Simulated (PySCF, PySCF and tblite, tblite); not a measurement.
# C4H10: conformers and averaged spectra

Which conformers does C4H10 (`CCCC`) populate, and what do their averaged NMR parameters look like?

Computed with tblite 0.8.0 (tight binding) and PySCF 2.14.0 (DFT, with response routines of our own); each step states its level. Atoms count from 0 throughout.

**What is known from experiment.**

n-Butane, C₄H₁₀, free molecule: measured energies

Q: What is its enthalpy of formation?
A: For the gas at 298 K, reference works give −125.7 kJ/mol [2] and −126.1 kJ/mol [4]; at 0 K the compiled value is −99.04 kJ/mol [3]. The 0 K value still contains zero-point motion, which makes formation from the elements less exothermic than static energies alone would give.

Q: How much heat does combustion release?
A: Compiled reaction enthalpies for the gas burning to CO₂ and liquid water are −2877.6 kJ/mol [5] and −687.982 kcal/mol, the latter from combustion calorimetry [6]. They agree to about 1 kJ/mol. A calculation on free molecules yields water vapour, so it comes out less exothermic by roughly 44 kJ per mole of water, with five moles formed.

Q: How far apart are the trans and gauche conformers?
A: A compiled experimental value places gauche 0.97 ± 0.05 kcal/mol above trans [8]. This is an older result and looks high: later gas-phase measurements give about 0.67 kcal/mol.

Q: What hinders rotation about the central C–C bond?
A: An older compiled value, apparently for the lower barrier (trans to gauche), is 17.2 ± 1.7 kJ/mol [7]. It looks high: later work puts this barrier at roughly 14 to 15 kJ/mol.

Q: Does the molecule bind a positron?
A: Yes. Resonant annihilation in low-pressure gas gives a binding energy of 37 ± 3 meV [1].

Sources

[1] "Effect of chlorination on positron binding to hydrocarbons: experiment and theory" (2021, arXiv:2104.05338)
[2] a printed reference work, on hydrocarbon photochemistry in outer planet atmospheres
[3] a printed reference work, on standard thermodynamic properties of substances
[4] a printed reference work, on standard thermodynamic properties of inorganic and organic substances
[5] a printed reference work, on combustion and vaporisation enthalpies of simple compounds
[6] a printed reference work, on heats of combustion of organic compounds
[7] a printed reference work, on pi bonding and geometry of small molecules
[8] a printed reference work, on molecular mechanics, torsional barriers and conformational energies

This is context; the session makes no direct comparison.

## 1. The molecule as given

14 atoms, charge 0, multiplicity 1; geometry from: MMFF94s geometry.

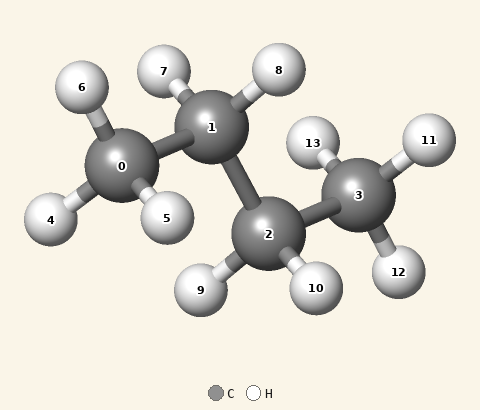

The starting geometry (carbon grey, hydrogen white), atoms numbered.

## 2. GFN2-xTB relaxation, conformer 1

What the job is given:

```
{"job": {"xc": "GFN2-xTB", "basis": "xTB", "kind": "relax"}, "charge": 0, "multiplicity": 1}
C      1.924700    -0.249900     0.307000
C      0.518700     0.209500     0.708200
C     -0.515400    -0.209000    -0.311000
C     -1.917800     0.254100     0.087200
H      1.960700    -1.338000     0.216600
H      2.201800     0.196900    -0.651900
H      2.651000     0.060100     1.056800
H      0.282900    -0.226000     1.697400
H      0.525300     1.291300     0.840600
H     -0.525500    -1.296000    -0.431400
H     -0.280600     0.228500    -1.291200
H     -1.966500     1.332700     0.196100
H     -2.656400    -0.056000    -0.646800
H     -2.203600    -0.198700     1.050300
```

Command:

```sh
OMP_NUM_THREADS=1 python ens_run.py task.json out
```

The driver reads the study from task.json and runs its stages one after another.

The log of the run:

```text
step      E/eV     max force
  0    -371.82677    0.852
  1    -371.84270    0.162
  2    -371.84441    0.089
  3    -371.84579    0.071
  4    -371.84632    0.049
  5    -371.84672    0.035
  6    -371.84672    0.035
  7    -371.84682    0.028
  8    -371.84696    0.016
  9    -371.84699    0.015
 10    -371.84703    0.012
 11    -371.84705    0.009
 12    -371.84705    0.005
 13    -371.84706    0.004
```

Gain 0.020 eV; displacement 0.01 Å root mean square.

GFN2-xTB relaxation, conformer 2:

What the job is given:

```
{"job": {"xc": "GFN2-xTB", "basis": "xTB", "kind": "relax"}, "charge": 0, "multiplicity": 1}
C     -1.596100     0.344300     0.088300
C     -0.612100    -0.623700    -0.526100
C      0.741500    -0.668100     0.223300
C      1.506500     0.648700     0.122800
H     -1.266300     1.380500    -0.004100
H     -2.574200     0.263000    -0.424700
H     -1.764500     0.139700     1.147500
H     -1.038200    -1.628900    -0.488600
H     -0.441600    -0.380300    -1.570100
H      1.341400    -1.465100    -0.208200
H      0.569400    -0.924200     1.271600
H      2.487400     0.523100     0.599300
H      1.654200     0.939500    -0.901100
H      0.991900     1.451200     0.647700
```

The log of the run:

```text
step      E/eV     max force
  0    -371.79604    0.865
  1    -371.81760    0.129
  2    -371.81851    0.095
  3    -371.81950    0.061
  4    -371.81990    0.050
  5    -371.82016    0.034
  6    -371.82016    0.034
  7    -371.82023    0.025
  8    -371.82033    0.021
  9    -371.82036    0.017
 10    -371.82045    0.020
 11    -371.82050    0.018
 12    -371.82057    0.025
 13    -371.82062    0.025
 14    -371.82068    0.018
 15    -371.82072    0.017
 16    -371.82076    0.018
 17    -371.82080    0.019
 18    -371.82083    0.016
 19    -371.82085    0.011
 20    -371.82087    0.007
 21    -371.82087    0.008
 22    -371.82088    0.007
 23    -371.82089    0.006
 24    -371.82090    0.006
 25    -371.82090    0.005
 26    -371.82090    0.005
 27    -371.82091    0.006
 28    -371.82091    0.006
 29    -371.82091    0.007
 30    -371.82092    0.009
 31    -371.82093    0.010
 32    -371.82095    0.010
 33    -371.82096    0.013
 34    -371.82099    0.013
 35    -371.82102    0.014
 36    -371.82104    0.013
 37    -371.82106    0.013
 38    -371.82109    0.016
 39    -371.82112    0.015
 40    -371.82114    0.012
 41    -371.82115    0.006
 42    -371.82116    0.005
 43    -371.82116    0.005
 44    -371.82117    0.005
 45    -371.82117    0.004
 46    -371.82117    0.005
 47    -371.82118    0.005
 48    -371.82118    0.006
 49    -371.82119    0.005
 50    -371.82119    0.004
```

Gain 0.025 eV; displacement 0.03 Å root mean square.

## 3. DFT optimisation, start 1: PBE0-D3(BJ)/def2-SVP

What the job is given:

```
{"job": {"kind": "geom", "xc": "PBE0", "basis": "def2-SVP", "d3": "d3bj", "grid": 1, "maxiter": 40}, "charge": 0, "multiplicity": 1}
C      1.924135    -0.247427     0.308719
C      0.526882     0.204556     0.714882
C     -0.526885    -0.204230    -0.311442
C     -1.924144     0.247268     0.095394
H      1.962284    -1.330511     0.212787
H      2.203876     0.189648    -0.647560
H      2.657070     0.056998     1.052379
H      0.272241    -0.230930     1.683939
H      0.515886     1.291139     0.827946
H     -0.515948    -1.290874    -0.424205
H     -0.272437     0.231329    -1.280548
H     -1.962207     1.330018     0.195397
H     -2.657049    -0.054188    -0.649514
H     -2.204381    -0.193270     1.049921
```

The log of the run:

```text
step      E/eV     max force
  0     -4303.35182   0.9085
  1     -4303.39210   0.1886
  2     -4303.39297   0.0042
```

Wall time 15 s (1 thread of Arm Neoverse N1, shared host); peak memory 0.41 GiB.

Gain 0.041 eV; displacement 0.02 Å root mean square.

## 4. DFT optimisation, start 2: PBE0-D3(BJ)/def2-SVP

What the job is given:

```
{"job": {"kind": "geom", "xc": "PBE0", "basis": "def2-SVP", "d3": "d3bj", "grid": 1, "maxiter": 40}, "charge": 0, "multiplicity": 1}
C     -1.611514     0.338833     0.099846
C     -0.603989    -0.621845    -0.520755
C      0.729376    -0.661009     0.226607
C      1.515820     0.640310     0.119221
H     -1.263782     1.366288     0.033414
H     -2.565878     0.271222    -0.417815
H     -1.772413     0.095892     1.148190
H     -1.031974    -1.627382    -0.523340
H     -0.424780    -0.337197    -1.560174
H      1.334587    -1.473225    -0.183677
H      0.544220    -0.887197     1.279293
H      2.486075     0.535258     0.599813
H      1.676565     0.901663    -0.924763
H      0.987008     1.457917     0.601974
```

The log of the run:

```text
step      E/eV     max force
  0     -4303.32954   0.7198
  1     -4303.36965   0.1822
  2     -4303.37058   0.0197
```

It took 15 s on 1 thread of Arm Neoverse N1, shared host; peak memory 0.42 GiB.

Relaxing gained 0.041 eV and moved the atoms by 0.03 Å on average (rms).

## 5. Shieldings, conformer 1: PBE0/pcSseg-1

What the job is given:

```
{"job": {"xc": "PBE0", "basis": "pcSseg-1", "kind": "nmr", "pop": true}, "charge": 0, "multiplicity": 1}
C      1.934205    -0.246617     0.312194
C      0.535260     0.198775     0.705942
C     -0.535339    -0.198725    -0.302006
C     -1.934312     0.246461     0.091871
H      1.989805    -1.342429     0.207500
H      2.235597     0.189936    -0.653930
H      2.683658     0.053735     1.060418
H      0.275223    -0.222733     1.693594
H      0.517657     1.295684     0.837454
H     -0.517631    -1.295615    -0.433665
H     -0.275386     0.222947    -1.289611
H     -1.989822     1.342190     0.197517
H     -2.683668    -0.053177    -0.656745
H     -2.235925    -0.190908     1.057562
```

The log of the run:

```text
coarse grid: 10544 points
cycle   1  E = -158.1661737874  dE =  5.290e-02  |g| = 3.696e-01  |ddm| = 2.945e+00
cycle   2  E = -158.1568987052  dE =  9.275e-03  |g| = 4.244e-01  |ddm| = 6.775e-01
cycle   3  E = -158.2049282185  dE = -4.803e-02  |g| = 1.920e-02  |ddm| = 3.585e-01
cycle   4  E = -158.2049763663  dE = -4.815e-05  |g| = 1.240e-02  |ddm| = 2.456e-02
cycle   5  E = -158.2050120277  dE = -3.566e-05  |g| = 2.252e-03  |ddm| = 1.032e-02
cycle   6  E = -158.2050131973  dE = -1.170e-06  |g| = 1.065e-04  |ddm| = 1.520e-03
final grid: 98552 points
cycle   7  E = -158.2295997369  dE = -2.308e-05  |g| = 7.727e-03  |ddm| = 1.843e-02
cycle   8  E = -158.2295941499  dE =  5.587e-06  |g| = 9.057e-03  |ddm| = 1.349e-02
cycle   9  E = -158.2296155952  dE = -2.145e-05  |g| = 2.856e-04  |ddm| = 7.267e-03
cycle  10  E = -158.2296156107  dE = -1.550e-08  |g| = 1.290e-04  |ddm| = 3.143e-04
cycle  11  E = -158.2296156146  dE = -3.940e-09  |g| = 1.494e-05  |ddm| = 9.472e-05
cycle  12  E = -158.2296156147  dE = -5.048e-11  |g| = 1.069e-06  |ddm| = 1.580e-05
converged SCF energy = -158.2296156147

GIAO shielding tensors (ppm)
atom      isotropic    diamagn.    paramagn.     s11        s22        s33       span
  0 C      167.611     245.889     -78.277    156.057    161.163    185.614     29.556
  1 C      155.628     247.711     -92.083    142.945    153.006    170.934     27.989
  2 C      155.629     247.870     -92.242    142.946    153.007    170.934     27.988
  3 C      167.610     245.812     -78.202    156.056    161.162    185.613     29.557
  4 H       30.378      29.430       0.948     26.451     28.477     36.206      9.754
  5 H       30.376      29.554       0.822     26.452     28.470     36.207      9.755
  6 H       30.075      28.096       1.980     25.632     27.417     37.177     11.545
  7 H       30.147      31.442      -1.295     25.590     29.943     34.908      9.318
  8 H       30.147      31.573      -1.425     25.593     29.940     34.910      9.317
  9 H       30.147      31.797      -1.649     25.593     29.940     34.909      9.316
 10 H       30.147      31.930      -1.783     25.590     29.942     34.909      9.319
 11 H       30.378      29.403       0.975     26.451     28.478     36.205      9.754
 12 H       30.075      28.357       1.718     25.632     27.416     37.177     11.545
 13 H       30.376      29.274       1.102     26.452     28.468     36.207      9.756
```

Wall time 17 s (1 thread of Arm Neoverse N1, shared host); peak memory 0.58 GiB.

Key values: HOMO -8.96 eV, LUMO 1.60 eV; dipole 0.00 D.

Orbitals, density, ELF and potential are computed afterwards from the orbital file.

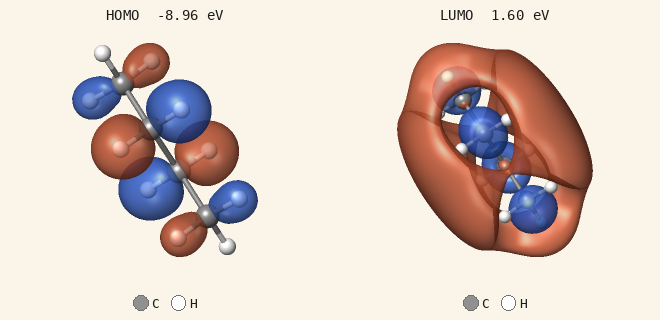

Frontier orbitals at PBE0/pcSseg-1; each surface holds 70 % of the orbital's density, blue and red mark the sign.

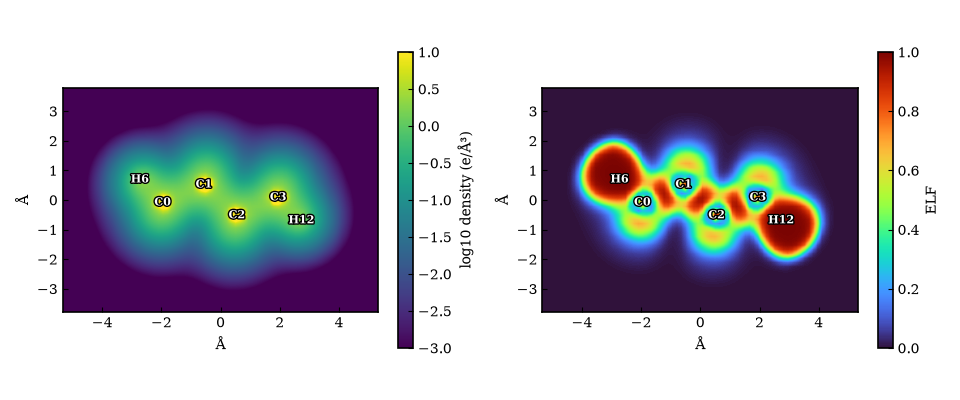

Density (left) and ELF (right) in a plane through or near 6 of the atoms.

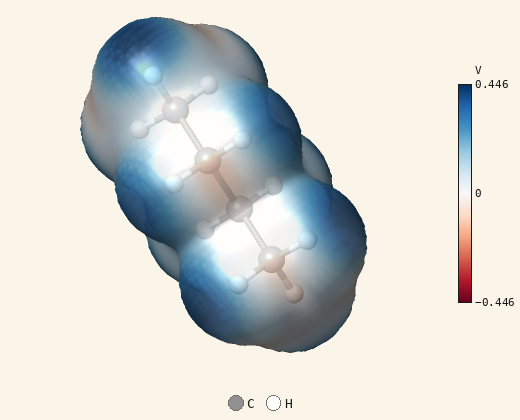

The potential that a unit positive charge feels on the 0.002 e/bohr³ surface, from -0.09 to 0.45 V.

## 6. Single-point energy, conformer 1: PBE0/def2-TZVP

The job, as its differences from that of step 5:

```diff
@@ -1,2 +1,2 @@
-{"job": {"xc": "PBE0", "basis": "pcSseg-1", "kind": "nmr", "pop": true}, "charge": 0, "multiplicity": 1}
+{"job": {"xc": "PBE0", "basis": "def2-TZVP", "kind": "sp"}, "charge": 0, "multiplicity": 1}
 C      1.934205    -0.246617     0.312194
```

The log of the run:

```text
coarse grid: 10544 points
cycle   1  E = -158.2743170473  dE =  4.269e-02  |g| = 3.922e-01  |ddm| = 2.327e+00
cycle   2  E = -158.2619362339  dE =  1.238e-02  |g| = 4.564e-01  |ddm| = 6.491e-01
cycle   3  E = -158.3167515625  dE = -5.482e-02  |g| = 2.266e-02  |ddm| = 3.614e-01
cycle   4  E = -158.3168133060  dE = -6.174e-05  |g| = 1.617e-02  |ddm| = 2.541e-02
cycle   5  E = -158.3168743963  dE = -6.109e-05  |g| = 2.391e-03  |ddm| = 1.034e-02
cycle   6  E = -158.3168756765  dE = -1.280e-06  |g| = 1.897e-04  |ddm| = 1.642e-03
final grid: 98552 points
cycle   7  E = -158.3064464936  dE = -5.495e-05  |g| = 7.777e-03  |ddm| = 4.936e-02
cycle   8  E = -158.3064409328  dE =  5.561e-06  |g| = 9.003e-03  |ddm| = 1.213e-02
cycle   9  E = -158.3064617525  dE = -2.082e-05  |g| = 3.677e-04  |ddm| = 6.416e-03
cycle  10  E = -158.3064617768  dE = -2.433e-08  |g| = 1.960e-04  |ddm| = 3.752e-04
cycle  11  E = -158.3064617858  dE = -8.964e-09  |g| = 2.753e-05  |ddm| = 1.258e-04
cycle  12  E = -158.3064617860  dE = -1.709e-10  |g| = 2.480e-06  |ddm| = 2.408e-05
converged SCF energy = -158.3064617860
```

Wall time 8.8 s (1 thread of Arm Neoverse N1, shared host); peak memory 0.83 GiB.

This run: HOMO -8.92 eV, LUMO 1.26 eV; dipole 0.00 D.

## 7. Shieldings, conformer 2: PBE0/pcSseg-1

What the job is given:

```
{"job": {"xc": "PBE0", "basis": "pcSseg-1", "kind": "nmr", "pop": false}, "charge": 0, "multiplicity": 1}
C     -1.620635     0.339737     0.092124
C     -0.610869    -0.628347    -0.506124
C      0.736666    -0.659382     0.210995
C      1.524842     0.639254     0.126701
H     -1.273896     1.383647     0.036707
H     -2.586261     0.288947    -0.434173
H     -1.809025     0.111670     1.154156
H     -1.039182    -1.645106    -0.500222
H     -0.447143    -0.378757    -1.569557
H      1.344305    -1.477809    -0.211133
H      0.574402    -0.923303     1.271146
H      2.504049     0.547559     0.621403
H      1.708185     0.925688    -0.921958
H      0.993881     1.475730     0.607769
```

The log of the run:

```text
coarse grid: 10544 points
cycle   1  E = -158.1644557669  dE =  5.348e-02  |g| = 3.724e-01  |ddm| = 2.940e+00
cycle   2  E = -158.1528262319  dE =  1.163e-02  |g| = 4.381e-01  |ddm| = 6.838e-01
cycle   3  E = -158.2035534903  dE = -5.073e-02  |g| = 2.183e-02  |ddm| = 3.653e-01
cycle   4  E = -158.2036383320  dE = -8.484e-05  |g| = 9.387e-03  |ddm| = 2.511e-02
cycle   5  E = -158.2036566360  dE = -1.830e-05  |g| = 3.351e-03  |ddm| = 8.855e-03
cycle   6  E = -158.2036592804  dE = -2.644e-06  |g| = 2.882e-04  |ddm| = 2.647e-03
final grid: 98552 points
cycle   7  E = -158.2284624266  dE = -2.322e-05  |g| = 7.393e-03  |ddm| = 1.941e-02
cycle   8  E = -158.2284565772  dE =  5.849e-06  |g| = 8.836e-03  |ddm| = 1.269e-02
cycle   9  E = -158.2284767673  dE = -2.019e-05  |g| = 2.536e-04  |ddm| = 6.924e-03
cycle  10  E = -158.2284767797  dE = -1.240e-08  |g| = 1.037e-04  |ddm| = 2.929e-04
cycle  11  E = -158.2284767821  dE = -2.356e-09  |g| = 2.872e-05  |ddm| = 8.624e-05
cycle  12  E = -158.2284767823  dE = -1.947e-10  |g| = 2.721e-06  |ddm| = 2.693e-05
converged SCF energy = -158.2284767823

GIAO shielding tensors (ppm)
atom      isotropic    diamagn.    paramagn.     s11        s22        s33       span
  0 C      170.731     247.286     -76.555    155.738    171.411    185.045     29.307
  1 C      158.319     246.569     -88.250    150.773    155.136    169.049     18.276
  2 C      158.317     246.571     -88.254    150.770    155.131    169.050     18.280
  3 C      170.736     247.286     -76.550    155.748    171.416    185.046     29.298
  4 H       30.110      30.480      -0.370     25.423     29.706     35.200      9.777
  5 H       30.203      28.632       1.571     25.824     27.534     37.251     11.427
  6 H       30.714      29.888       0.825     26.855     28.368     36.918     10.063
  7 H       29.775      30.339      -0.564     24.598     28.599     36.129     11.531
  8 H       30.215      31.007      -0.792     25.998     28.960     35.686      9.688
  9 H       29.775      30.339      -0.564     24.600     28.598     36.129     11.529
 10 H       30.215      31.011      -0.796     25.999     28.961     35.687      9.688
 11 H       30.204      28.634       1.569     25.824     27.534     37.252     11.428
 12 H       30.714      29.886       0.828     26.856     28.367     36.920     10.064
 13 H       30.110      30.482      -0.372     25.422     29.710     35.199      9.776
```

It took 10 s on 1 thread of Arm Neoverse N1, shared host; peak memory 0.6 GiB.

This run: HOMO -9.03 eV, LUMO 1.53 eV; dipole 0.07 D.

## 8. Single-point energy, conformer 2: PBE0/def2-TZVP

The job, as its differences from that of step 7:

```diff
@@ -1,2 +1,2 @@
-{"job": {"xc": "PBE0", "basis": "pcSseg-1", "kind": "nmr", "pop": false}, "charge": 0, "multiplicity": 1}
+{"job": {"xc": "PBE0", "basis": "def2-TZVP", "kind": "sp"}, "charge": 0, "multiplicity": 1}
 C     -1.620635     0.339737     0.092124
```

The log of the run:

```text
coarse grid: 10544 points
cycle   1  E = -158.2731466920  dE =  4.307e-02  |g| = 3.953e-01  |ddm| = 2.331e+00
cycle   2  E = -158.2576911539  dE =  1.546e-02  |g| = 4.724e-01  |ddm| = 6.563e-01
cycle   3  E = -158.3159706016  dE = -5.828e-02  |g| = 2.617e-02  |ddm| = 3.677e-01
cycle   4  E = -158.3160944435  dE = -1.238e-04  |g| = 1.299e-02  |ddm| = 2.897e-02
cycle   5  E = -158.3161321447  dE = -3.770e-05  |g| = 3.631e-03  |ddm| = 9.643e-03
cycle   6  E = -158.3161351663  dE = -3.022e-06  |g| = 4.710e-04  |ddm| = 2.419e-03
final grid: 98552 points
cycle   7  E = -158.3051835175  dE = -5.547e-05  |g| = 7.479e-03  |ddm| = 4.771e-02
cycle   8  E = -158.3051777478  dE =  5.770e-06  |g| = 8.787e-03  |ddm| = 1.132e-02
cycle   9  E = -158.3051973717  dE = -1.962e-05  |g| = 3.871e-04  |ddm| = 6.175e-03
cycle  10  E = -158.3051974037  dE = -3.194e-08  |g| = 1.485e-04  |ddm| = 4.094e-04
cycle  11  E = -158.3051974085  dE = -4.787e-09  |g| = 4.580e-05  |ddm| = 1.128e-04
cycle  12  E = -158.3051974089  dE = -4.824e-10  |g| = 5.843e-06  |ddm| = 3.357e-05
converged SCF energy = -158.3051974089
```

Run time: 9.1 s. Hardware: 1 thread of Arm Neoverse N1, shared host; peak memory 0.84 GiB.

Key values: HOMO -8.99 eV, LUMO 1.22 eV; dipole 0.11 D.

[end of part 1 of 2]
